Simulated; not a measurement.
# Se on an As site in GaAs, part 2 of 3

A defect calculation: Se on an As site in GaAs, supercell of 32 sites, in the charges +1, 0.

DFT LDA, scalar-relativistic, plane waves, PAW. Earlier steps stand in the parts before.

### Step 6. Changed: starting moments, ecutwfc 500 eV, occupations.method tetrahedron, spin_polarized true, width left out

input.yaml reads:

```yaml
crystal:
  lattice:
    - [0.0, 2.8016907953, 2.8016907953]
    - [2.8016907953, 0.0, 2.8016907953]
    - [2.8016907953, 2.8016907953, 0.0]
  atoms:
    - { symbol: Ga, position: [0.0, 0.0, 0.0], spin: 0.2 }
    - { symbol: As, position: [0.75, 0.75, 0.75], spin: 0.2 }
basis:
  ecutwfc: "500 eV"
kpoints:
  mp_grid: { grid: [12, 12, 12] }
hamiltonian:
  xc: lda
scf:
  occupations: { method: tetrahedron }
output:
  forces: true
  eigenvalues: true
  stress: true
magnetization:
  spin_polarized: true
```

Run with:

```sh
$ dft run input.yaml --threads 4 --pin off --max-ram 8192MiB --backend cpu --events-out ev --progress --plain --runs-dir out
```

What it wrote (excerpt; [...] marks lines left out):

```text
Warning: output.forces, output.stress, relax.cell or npt_langevin: where a Kohn–Sham band that disperses or a degenerate level is filled in part under the method tetrahedron, the forces or the stress that this run publishes need not agree with its energy (scf.occupations.method in the [...]
Warning: RAYON_NUM_THREADS=4 ignored (pool sized by the plan → 4); use --threads N
[...]
Pseudopotentials: kind: paw
Pseudopotential: Ga, paw, valence charge 13, recommended cutoff 420 eV (normal), Ga.paw
Pseudopotential: As, paw, valence charge 15, recommended cutoff 420 eV (normal), As.paw
Functional definition: SPW92
[...]
Crystal: 2 atoms, lattice volume = 43.984 Å³
Basis set: ecut = 500 eV, 1139 PW (Γ)
[...]
WARN: the starting moments were not kept: the SCF closed with an absolute magnetisation of 3.5e-6 μB, where they sum to 0.4 μB in size (2 sites). That is at most 0.1 of that sum. Measured as dr2_m measures the in/out step, that magnetisation stands 1.5e-12 eV from none, at or under the [...]
Free energy (F): -8481.298966 eV
[...]
E sigma→0 (E₀):  -8481.298966 eV
Fermi energy:    8.237492 eV
[...]
--- Forces (eV/Å), atoms counted from 1 ---
  atom   1  Ga    -0.00000000     0.00000000     0.00000000
  atom   2  As     0.00000000     0.00000000     0.00000000
[...]
--- Stress (GPa, compression-positive) ---
       -0.006812       0.000000      -0.000000
        0.000000      -0.006812       0.000000
       -0.000000       0.000000      -0.006812
  P = ⅓ Tr σ = -0.0068 GPa (-0.068 kbar)
--- Band table (eV; the first three rows and the last of 144) ---
  k-point 0 ↑: bands = ["-27.0926", "-27.0926", "-27.0926", "-27.0816", "-27.0816", "-6.7121", "-6.7121", "-6.7121", "-6.6273", "-6.6273", "-4.7401", "8.2375", "8.2375", "8.2375", "8.7239", "11.9330", "11.9330", "11.9330", "15.6722"]
[...]
```

Wall time 5 s (4 threads of Arm Neoverse V2, shared host); peak memory 0.46 GiB.

```
    run     ending        energy change  pressure (GPa)  gap (eV)  force (eV/Å)  cycles   time
 step 5  converged                    0             0.0      0.49          0.00       -  3.1 s
variant  converged  -0.7 meV/atom (σ→0)             0.0      0.49          0.00      12    5 s
```

Changing the spin polarisation, cutoff and smearing moves the energy by -0.7 meV/atom (σ→0 values).

### Step 7. The gap over the whole zone of the host

input.yaml reads:

```yaml
crystal:
  lattice:
    - [0.0, 2.8016907953, 2.8016907953]
    - [2.8016907953, 0.0, 2.8016907953]
    - [2.8016907953, 2.8016907953, 0.0]
  atoms:
    - { symbol: Ga, position: [0.0, 0.0, 0.0] }
    - { symbol: As, position: [0.75, 0.75, 0.75] }
basis:
  ecutwfc: 420
  xc_grid: 2
kpoints:
  mp_grid: { grid: [12, 12, 12] }
  band_path: { path: [VBM, CBM], npoints: 2 }
hamiltonian:
  xc: lda
scf:
  occupations: { method: gaussian, width: 0.02 }
output:
  forces: true
  stress: true
  eigenvalues: true
```

Run with:

```sh
$ dft run input.yaml --threads 4 --pin off --max-ram 8192MiB --backend cpu --events-out ev --progress --plain --runs-dir out
```

What it wrote (excerpt; [...] marks lines left out):

```text
[...]
SCF converged after 6 iterations
Free energy (F): -8481.297564 eV
[...]
E sigma→0 (E₀):  -8481.297564 eV
Fermi energy:    8.481527 eV
[...]
--- Forces (eV/Å), atoms counted from 1 ---
  atom   1  Ga    -0.00000000     0.00000000     0.00000000
  atom   2  As     0.00000000    -0.00000000    -0.00000000
[...]
--- Stress (GPa, compression-positive) ---
       -0.005718       0.000000       0.000000
       -0.000000      -0.005718       0.000000
       -0.000000       0.000000      -0.005718
  P = ⅓ Tr σ = -0.0057 GPa (-0.057 kbar)
--- Band table (eV; the first three rows and the last of 72) ---
  k-point 0: bands = ["-27.0885", "-27.0885", "-27.0885", "-27.0775", "-27.0775", "-6.7097", "-6.7097", "-6.7097", "-6.6249", "-6.6249", "-4.7399", "8.2379", "8.2379", "8.2379", "8.7242", "11.9334", "11.9334", "11.9334"]
[...]
```

Wall time 2.4 s (4 threads of Arm Neoverse V2, shared host); peak memory 0.39 GiB.

Valence top (0.000, 0.000, 0.000), conduction bottom (0.000, 0.000, 0.000) in fractional k; the gap is 0.486 eV.

### Step 8. Screening of the host, by linear response

input.yaml reads:

```yaml
crystal:
  lattice:
    - [0.0, 2.8016907953, 2.8016907953]
    - [2.8016907953, 0.0, 2.8016907953]
    - [2.8016907953, 2.8016907953, 0.0]
  atoms:
    - { symbol: Ga, position: [0.0, 0.0, 0.0] }
    - { symbol: As, position: [0.75, 0.75, 0.75] }
basis:
  ecutwfc: 420
kpoints:
  mp_grid: { grid: [8, 8, 8] }
hamiltonian:
  xc: lda
scf:
  occupations: { method: fixed }
output: {}
phonons:
  method: dfpt
  dielectric: true
  rigid_motions: translations
```

Run with:

```sh
$ dft run input.yaml --threads 4 --pin off --max-ram 8192MiB --backend cpu --events-out ev --progress --plain --runs-dir out
```

What it wrote:

```text
Warning: RAYON_NUM_THREADS=4 ignored (pool sized by the plan → 4); use --threads N
[... 7 set-up lines as earlier in the session ...]
Crystal: 2 atoms, lattice volume = 43.984 Å³
Basis set: ecut = 420 eV, 869 PW (Γ), exchange–correlation on 54×54×54 points (8 copies of the dense FFT grid, shifted against one another)
Bands: 18, of which v1, the nominal top of the filled ones, is band 14 counted from 1 (13 counted from 0)
[... 1 set-up line as earlier in the session ...]
k-points: 95 of 512 (irreducible under 4 space group operations, time reversal used)
[... 10 set-up lines as earlier in the session ...]
SCF iter   1: F=—  HF=-8481.295364 eV  |F-HF|=—  |Δ(HF+E_count)|=         —  Δρ=5.04e-3  dr2=7.10e-3  ethr=1.77e-3  ⟨swp⟩=4.8  Hψ=7277  notcnv=0  defer=162
preconditioner: auto → none  [insulator: Δε(μ)=0.459 eV  Ē_g=15.599 eV  n_scr=14 (ndim 8)  ℏωp=23.8 eV  f_vac=0.078  ε∞_Penn≈3.3]
SCF iter   2: F=—  HF=-8481.292458 eV  |F-HF|=—  |Δ(HF+E_count)|=   2.91e-3  Δρ=2.51e-3  dr2=1.04e-3  ethr=2.54e-5  ⟨swp⟩=2.9  Hψ=3915  notcnv=0  defer=180
SCF iter   3: F=—  HF=-8481.292387 eV  |F-HF|=—  |Δ(HF+E_count)|=   7.05e-5  Δρ=6.91e-4  dr2=1.85e-4  ethr=3.71e-6  ⟨swp⟩=2.0  Hψ=2765  notcnv=0  defer=180
SCF iter   4: F=—  HF=-8481.292309 eV  |F-HF|=—  |Δ(HF+E_count)|=   7.88e-5  Δρ=2.57e-4  dr2=1.24e-5  ethr=6.60e-7  ⟨swp⟩=2.0  Hψ=2765  notcnv=0  defer=180
SCF iter   5: F=—  HF=-8481.292304 eV  |F-HF|=—  |Δ(HF+E_count)|=   4.68e-6  Δρ=1.56e-5  dr2=8.78e-8  ethr=4.42e-8  ⟨swp⟩=2.0  Hψ=2197  notcnv=0  defer=1
SCF iter   6: F=—  HF=-8481.292303 eV  |F-HF|=—  |Δ(HF+E_count)|=   6.27e-7  Δρ=4.12e-6  dr2=3.92e-9  ethr=3.14e-10  ⟨swp⟩=2.0  Hψ=2579  notcnv=0
SCF iter   7: F=—  HF=-8481.292303 eV  |F-HF|=—  |Δ(HF+E_count)|=  8.79e-10  Δρ=4.73e-7  dr2=4.82e-11  ethr=1.00e-12  ⟨swp⟩=5.9  Hψ=10262  notcnv=0
SCF iter   8: F=-8481.292303 eV  HF=-8481.292303 eV  |F-HF|=1.82e-12  |Δ(HF+E_count)|=  4.18e-11  Δρ=4.46e-8  dr2=4.95e-13  ethr=1.00e-12  ⟨swp⟩=5.4  Hψ=7441  notcnv=0
SCF 1 converged in 8 iterations: F = -8481.292303 eV  dr2 = 4.95e-13
DFPT response loops at Γ: preconditioner auto → none (the input reference at scf.mixing.eps_inf says where Resta's filter doesn't serve); β = 0.50; Broyden in place of MSR1
── the response to a field inside a basis, on 10×10×10 k-points: an SCF that follows is theirs, and a resumed run solves both again ──
Bands: 15, of which v1, the nominal top of the filled ones, is band 14 counted from 1 (13 counted from 0)
k-points: 110
[... 2 lines left out ...]
Eigensolver: Dense (110 Hₖ)
[... 5 lines left out ...]
SCF 1 converged in 4 iterations: F = -8481.295912 eV  dr2 = 1.53e-8
DFPT response loops at Γ: mixed as the last ones told, above
WARN: field response: ε∞ stands inside a basis, on 10×10×10 points; the force constants stand on the 8×8×8 k-mesh, whose period is 8.76 times the interband length at k = (0.0000, 0.0000, 0.0000), direct gap 0.485 eV, under 14: take them and everything formed from them as unconverged, and compare with a denser kpoints.mp_grid
SCF converged after 8 iterations
Free energy (F): -8481.292303 eV
Harris-Foulkes:  -8481.292303 eV  (|F-HF|=1.82e-12)
Internal energy: -8481.292303 eV  (E = F + TS)
E sigma→0 (E₀):  -8481.292303 eV
Fermi energy:    8.240420 eV
--- Per-component energies (eV) ---
  E_band       = -314.981720
  E_kinetic    = 220.951556
  E_local      = -3887.832306  (includes V_loc(G=0)·N_el)
  E_nonlocal   = -238.556982
  E_hartree    = 1958.306130
  E_xc         = -148.314450
  E_vxc        = -138.899835  (∫ρ·V_xc dr)
  E_paw        = -3666.687472  (= ΣΔE_a)
  E_vpaw       = -187.256344  (= ΣTr[D̂ρ^β])
  E_aug_tail   = -0.000107  (compensation charges beyond the density's cutoff)
  E_ewald      = -2722.962383
  E_core_change = 3.803710  (= ΣΔE_core)
  E_smearing   = -0.000000  (= −TS)
  E_closure    = 0.000000  (closes the sum)
  Σ components = -8481.292303   (vs F -8481.292303, Δ=0.00e0)
--- Band table (eV; the first three rows and the last of 95) ---
  k-point 0: bands = ["-27.0836", "-27.0836", "-27.0836", "-27.0725", "-27.0725", "-6.7114", "-6.7114", "-6.7114", "-6.6266", "-6.6266", "-4.7378", "8.2404", "8.2404", "8.2404", "8.7255", "11.9337", "11.9337", "11.9337"]
  k-point 1: bands = ["-27.0835", "-27.0834", "-27.0834", "-27.0725", "-27.0725", "-6.7266", "-6.7075", "-6.7075", "-6.6269", "-6.6269", "-4.5483", "6.2183", "7.9927", "7.9927", "9.8076", "12.2936", "12.2936", "12.4007"]
  k-point 2: bands = ["-27.0834", "-27.0831", "-27.0831", "-27.0724", "-27.0724", "-6.7596", "-6.6991", "-6.6991", "-6.6264", "-6.6264", "-4.0191", "3.9863", "7.5334", "7.5334", "9.6293", "12.8209", "12.8209", "14.1856"]
  k-point 94: bands = ["-27.0833", "-27.0828", "-27.0815", "-27.0727", "-27.0718", "-6.8195", "-6.6773", "-6.6637", "-6.6384", "-6.6230", "-2.0631", "1.4376", "4.5570", "4.7475", "12.8925", "12.9008", "13.6266", "14.2074"]
--- Phonons (Γ-DFPT): 2 representative perturbations + reference, on 95 of 512 k-points (Σ response iterations 6) ---
  k mesh reduced under 4 symmetry operations, with k and −k counted as one. Each operation leaves every solved perturbation unchanged. A smaller set is not considered because the run solves the response to a homogeneous field
  ASR residual: 4.531e-5 → 0.000e0 eV/Å²; symmetrization residual: 5.260e-6 eV/Å²
  ASR residual per site (eV/Å²): 4.53e-5 3.46e-5
  Γ frequencies (cm⁻¹): 0.00 0.00 0.00 268.90 268.90 268.90
  ε∞ (high-frequency dielectric tensor):
       14.004359     0.000000    -0.000000
        0.000000    14.004359     0.000000
       -0.000000     0.000000    14.004359
  ε⁰ (static dielectric tensor: ions relaxed, cell fixed):
       15.825606    -0.000000    -0.000000
       -0.000000    15.825606     0.000000
       -0.000000     0.000000    15.825606
  ε⁰ − ε∞ (ionic part):
        1.821247    -0.000000    -0.000000
       -0.000000     1.821247     0.000000
       -0.000000     0.000000     1.821247
  softest optical mode at Γ: 268.90 cm⁻¹; the repairs (sum rule, projections) moved no ω² at Γ by more than (0.55 cm⁻¹)²
  Born effective charges Z* (e; rows j = field, columns β = displacement):
    site 0:
         2.06185   -0.00000   -0.00000
        -0.00000    2.06185   -0.00000
        -0.00000    0.00000    2.06185
    site 1:
        -2.06185    0.00000    0.00000
         0.00000   -2.06185    0.00000
         0.00000   -0.00000   -2.06185
  Z* charge neutrality: 4.058e-5 e pre-enforcement
  solved inside a basis spanned on kpoints, on 10×10×10 k-points transformed towards the longest dipole: ε∞ is read to err by 4.0e-2, Z* by 1.6e-2 e (field_mesh: kpoints solves on kpoints); Z* is corrected for what the basis lacks
  optical modes at Γ without the LO–TO term, one row a degenerate level:
      ω (cm⁻¹)  modes    IR ((D/Å)²/amu)
        268.90      3             8.1474
  optical modes at Γ + LO–TO along q̂ = [1.0000, 0.0000, 0.0000]:
      ω (cm⁻¹)  modes    IR ((D/Å)²/amu)
        268.90      2             5.4316
        285.86      1             2.7158
  optical modes at Γ + LO–TO along q̂ = [0.0000, 1.0000, 0.0000]:
      ω (cm⁻¹)  modes    IR ((D/Å)²/amu)
        268.90      2             5.4316
        285.86      1             2.7158
  optical modes at Γ + LO–TO along q̂ = [0.0000, 0.0000, 1.0000]:
      ω (cm⁻¹)  modes    IR ((D/Å)²/amu)
        268.90      2             5.4316
        285.86      1             2.7158
```

Wall time 20 s (4 threads of Arm Neoverse V2, shared host); peak memory 0.68 GiB.

The static tensor (mean 15.83) goes into the defect inputs, where it screens the image charges.

### Step 9. Reference: the perfect crystal in the supercell

input.yaml reads:

```yaml
crystal:
  lattice:
    - [5.6033815906, -5.6033815906, 5.6033815906]
    - [-5.6033815906, -5.6033815906, -5.6033815906]
    - [5.6033815906, 5.6033815906, -5.6033815906]
  atoms:
    - { symbol: Ga, position: [0.5, 0.75, 0.75] }
    - { symbol: Ga, position: [0.75, 0.75, 0.5] }
    - { symbol: Ga, position: [0.75, 0.5, 0.75] }
    - { symbol: Ga, position: [0.0, 0.75, 0.25] }
    - { symbol: Ga, position: [0.0, 0.5, 0.5] }
    - { symbol: Ga, position: [0.0, 0.25, 0.75] }
    - { symbol: Ga, position: [0.25, 0.75, 0.0] }
    - { symbol: Ga, position: [0.25, 0.5, 0.25] }
    - { symbol: Ga, position: [0.25, 0.25, 0.5] }
    - { symbol: Ga, position: [0.25, 0.0, 0.75] }
    - { symbol: Ga, position: [0.5, 0.5, 0.0] }
    - { symbol: Ga, position: [0.5, 0.25, 0.25] }
    - { symbol: Ga, position: [0.5, 0.0, 0.5] }
    - { symbol: Ga, position: [0.75, 0.25, 0.0] }
    - { symbol: Ga, position: [0.75, 0.0, 0.25] }
    - { symbol: Ga, position: [0.0, 0.0, 0.0] }
    - { symbol: As, position: [0.5, 0.0, 0.75] }
    - { symbol: As, position: [0.75, 0.0, 0.5] }
    - { symbol: As, position: [0.75, 0.75, 0.75] }
    - { symbol: As, position: [0.0, 0.0, 0.25] }
    - { symbol: As, position: [0.0, 0.75, 0.5] }
    - { symbol: As, position: [0.0, 0.5, 0.75] }
    - { symbol: As, position: [0.25, 0.0, 0.0] }
    - { symbol: As, position: [0.25, 0.75, 0.25] }
    - { symbol: As, position: [0.25, 0.5, 0.5] }
    - { symbol: As, position: [0.25, 0.25, 0.75] }
    - { symbol: As, position: [0.5, 0.75, 0.0] }
    - { symbol: As, position: [0.5, 0.5, 0.25] }
    - { symbol: As, position: [0.5, 0.25, 0.5] }
    - { symbol: As, position: [0.75, 0.5, 0.0] }
    - { symbol: As, position: [0.75, 0.25, 0.25] }
    - { symbol: As, position: [0.0, 0.25, 0.0] }
basis:
  ecutwfc: 420
  xc_grid: 2
kpoints:
  mp_grid: { grid: [3, 3, 3], shift: [0.0, 0.0, 0.0] }
hamiltonian:
  xc: lda
scf:
  occupations: { method: gaussian, width: 0.02 }
output:
  forces: true
  stress: true
  eigenvalues: true
```

Run with:

```sh
$ dft run input.yaml --threads 4 --pin off --max-ram 8192MiB --backend cpu --events-out ev --progress --plain --runs-dir out
```

What it wrote (excerpt; [...] marks lines left out):

```text
Warning: RAYON_NUM_THREADS=4 ignored (pool sized by the plan → 4); use --threads N
[...]
[... 4 set-up lines as earlier in the session ...]
[...]
Crystal: 32 atoms, lattice volume = 703.737 Å³
[...]
  atom   4  Ga    -0.00000000     0.00000000     0.00000000
  atom   5  Ga    -0.00000000     0.00000000     0.00000000
  atom   6  Ga    -0.00000000     0.00000000     0.00000000
  atom   7  Ga    -0.00000000     0.00000000     0.00000000
  atom   8  Ga    -0.00000000     0.00000000     0.00000000
[...]
--- Stress (GPa, compression-positive) ---
       -0.033248      -0.000000       0.000000
       -0.000000      -0.033248       0.000000
        0.000000       0.000000      -0.033248
  P = ⅓ Tr σ = -0.0332 GPa (-0.332 kbar)
--- Band table (eV) ---
[...]
```

It took 31 s on 4 threads of Arm Neoverse V2, shared host; peak memory 3.1 GiB.

The supercell's rows, in vectors of the relaxed cell: -1 3 -1; -1 -1 -1; -1 -1 3.

### Step 10. The defect cell

The atom at (0.500, 0.000, 0.750) of the supercell is replaced. A small random displacement (spread 0.06 Å) lets the symmetry of the site break. Its neighbours are 4 Ga at 2.43 Å.

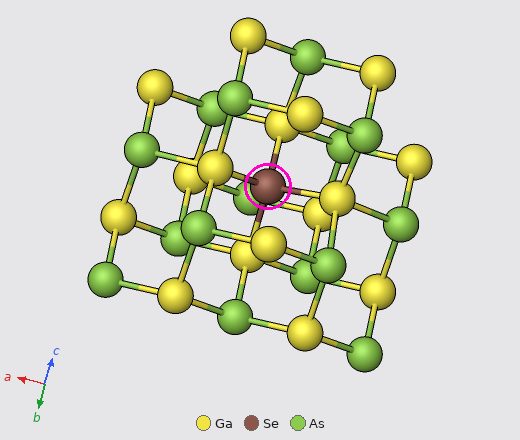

The defect cell at the start, seen from a free direction (gallium yellow, selenium brown, arsenic green). The defect atom is ringed. Each atom of the cell is drawn once, in a box centred on the defect.

### Step 11. Charge state 0

Edit input.yaml of step 9 so:

```diff
@@ -6,3 +6,3 @@
   atoms:
-    - { symbol: Ga, position: [0.5, 0.75, 0.75] }
+    - { symbol: Ga, position: [0.5061806163, 0.7523502935, 0.7512343243], spin: 0.2 }
     - { symbol: Ga, position: [0.75, 0.75, 0.5] }
@@ -15,10 +15,10 @@
     - { symbol: Ga, position: [0.25, 0.25, 0.5] }
-    - { symbol: Ga, position: [0.25, 0.0, 0.75] }
+    - { symbol: Ga, position: [0.2685761522, 0.0006711979, 0.76284597], spin: 0.2 }
     - { symbol: Ga, position: [0.5, 0.5, 0.0] }
     - { symbol: Ga, position: [0.5, 0.25, 0.25] }
-    - { symbol: Ga, position: [0.5, 0.0, 0.5] }
-    - { symbol: Ga, position: [0.75, 0.25, 0.0] }
+    - { symbol: Ga, position: [0.500671138, 0.0049641964, 0.5043479582], spin: 0.2 }
+    - { symbol: Ga, position: [0.7368621559, 0.2541845009, -0.0008888256], spin: 0.2 }
     - { symbol: Ga, position: [0.75, 0.0, 0.25] }
     - { symbol: Ga, position: [0.0, 0.0, 0.0] }
-    - { symbol: As, position: [0.5, 0.0, 0.75] }
+    - { symbol: Se, position: [0.5123735545, -0.0006809508, 0.7486807953], spin: 0.2 }
     - { symbol: As, position: [0.75, 0.0, 0.5] }
@@ -38,2 +38,10 @@
     - { symbol: As, position: [0.0, 0.25, 0.0] }
+  host:
+    lattice:
+      - [0.0, 2.8016907953, 2.8016907953]
+      - [2.8016907953, 0.0, 2.8016907953]
+      - [2.8016907953, 2.8016907953, 0.0]
+    atoms:
+      - { symbol: Ga, position: [0.0, 0.0, 0.0] }
+      - { symbol: As, position: [0.75, 0.75, 0.75] }
 basis:
@@ -49,3 +57,17 @@
   forces: true
-  stress: true
+  stress: false
   eigenvalues: true
+  populations: true
+  charged_corrections:
+    defect_position: [0.5, 0.0, 0.75]
+    epsilon: [[15.8256, 0.0, 0.0], [0.0, 15.8256, 0.0], [0.0, 0.0, 15.8256]]
+  write_density: true
+  write_potential: true
+  elf: true
+  volumetric_format: npy
+magnetization:
+  spin_polarized: true
+relax:
+  adjacent_minimum: "off"
+  f_tol: 0.025
+  max_steps: 45
```

Run with:

```sh
$ dft run input.yaml --threads 4 --pin off --max-ram 8192MiB --backend cpu --events-out ev --progress --plain --runs-dir out
```

What it wrote (excerpt; [...] marks lines left out):

```text
Warning: RAYON_NUM_THREADS=4 ignored (pool sized by the plan → 4); use --threads N
[...]
[... 2 set-up lines as earlier in the session ...]
Pseudopotential: Se, paw, valence charge 16, recommended cutoff 420 eV (normal), Se.paw
[... 2 set-up lines as earlier in the session ...]
[...]
Crystal: 32 atoms, lattice volume = 703.737 Å³
[...]
WARN: the starting moments were not kept: the SCF closed with an absolute magnetisation of 7.0e-4 μB, where they sum to 1 μB in size (5 sites). That is at most 0.1 of that sum. Measured as dr2_m measures the in/out step, that magnetisation stands 4.4e-9 eV from none, at or under the [...]
relax step   2: F+E_penalty+E_count = -136309.81382389 eV  Δ(F+E_penalty+E_count) = -5.295e-1 eV  max|allowed force component| = 3.200e-1 eV/Å  Δτ_max = 0.1931 Å  (7 SCF iters, dr2 threshold 1.00e-4 eV, accepted)
[...]
spin=Collinear: Resta preconditioning applied to the charge; magnetization (m = ρ↑ − ρ↓) channel mixes plain (no charge-response kernel on spin).
SCF iter   2: F=—  HF=-136309.849363 eV  |F-HF|=—  |Δ(HF+E_count)|=   6.39e-4  Δρ=1.33e-3 (↑7.09e-4 ↓1.33e-3)  dr2=7.60e-3  dr2_m=3.69e-3  M=-0.006 μB ∫|m|=0.012 μB  β_m=0.64  ethr=3.64e-6  ⟨swp⟩=1.1  Hψ=8711  notcnv=0  defer=1094
```

### Step 12. The log goes on: Se on a As site (c), charge +0, atoms relaxed at the host's cell

The log, continued (excerpt; [...] marks lines left out):

```text
SCF iter   3: F=—  HF=-136309.849316 eV  |F-HF|=—  |Δ(HF+E_count)|=   4.71e-5  Δρ=8.36e-5 (↑7.76e-5 ↓8.36e-5)  dr2=1.54e-4  dr2_m=7.85e-6  M=-0.002 μB ∫|m|=0.003 μB  β_m=0.68  ethr=1.69e-6  ⟨swp⟩=2.0  Hψ=12892  notcnv=0  defer=1094
[...]
  atom   2  Ga    -0.00230581     0.00332508     0.00577522
  atom   3  Ga     0.00366831    -0.00023529     0.00000528
  atom   4  Ga    -0.00672328     0.00016000    -0.00465443
  atom   5  Ga     0.00379006     0.00891516    -0.00116011
  atom   6  Ga    -0.00709439    -0.00674590    -0.00762453
  atom   7  Ga    -0.00336559     0.00268337     0.00735473
  atom   8  Ga     0.00071209    -0.00357326     0.00364040
[...]
--- Band table (eV; the first three rows and the last of 28) ---
[...]
```

### Step 13. The log goes on: Se on a As site (c), charge +0, atoms relaxed at the host's cell

Output, continued (excerpt; [...] marks lines left out):

```text
[...]
--- Relaxed structure (4 steps of the walk, 4 accepted, 0 SCFs on fresh bases) ---
  F+E_penalty+E_count = -136309.84947808 eV   max|allowed force component| = 1.158e-2 eV/Å
  atoms:
    - { symbol: Ga, position: [0.5007033110922144, 0.7405393437107836, 0.7502913880417506] }
    - { symbol: Ga, position: [0.7504810949056142, 0.7497611182464918, 0.4998192637897416] }
[...]
    - { symbol: As, position: [0.25186851015880424, 0.2520670324652005, 0.7505521321460801] }
    - { symbol: As, position: [0.5006272161611814, 0.7516863691863016, 0.0022226460066977344] }
    - { symbol: As, position: [0.5009487569588508, 0.5002372070347816, 0.25039964750113897] }
    - { symbol: As, position: [0.5007034657505216, 0.25212699256766957, 0.5017403642716236] }
    - { symbol: As, position: [0.7498157723900122, 0.5014254372592888, -0.000356165746298473] }
```

[end of part 2 of 3]
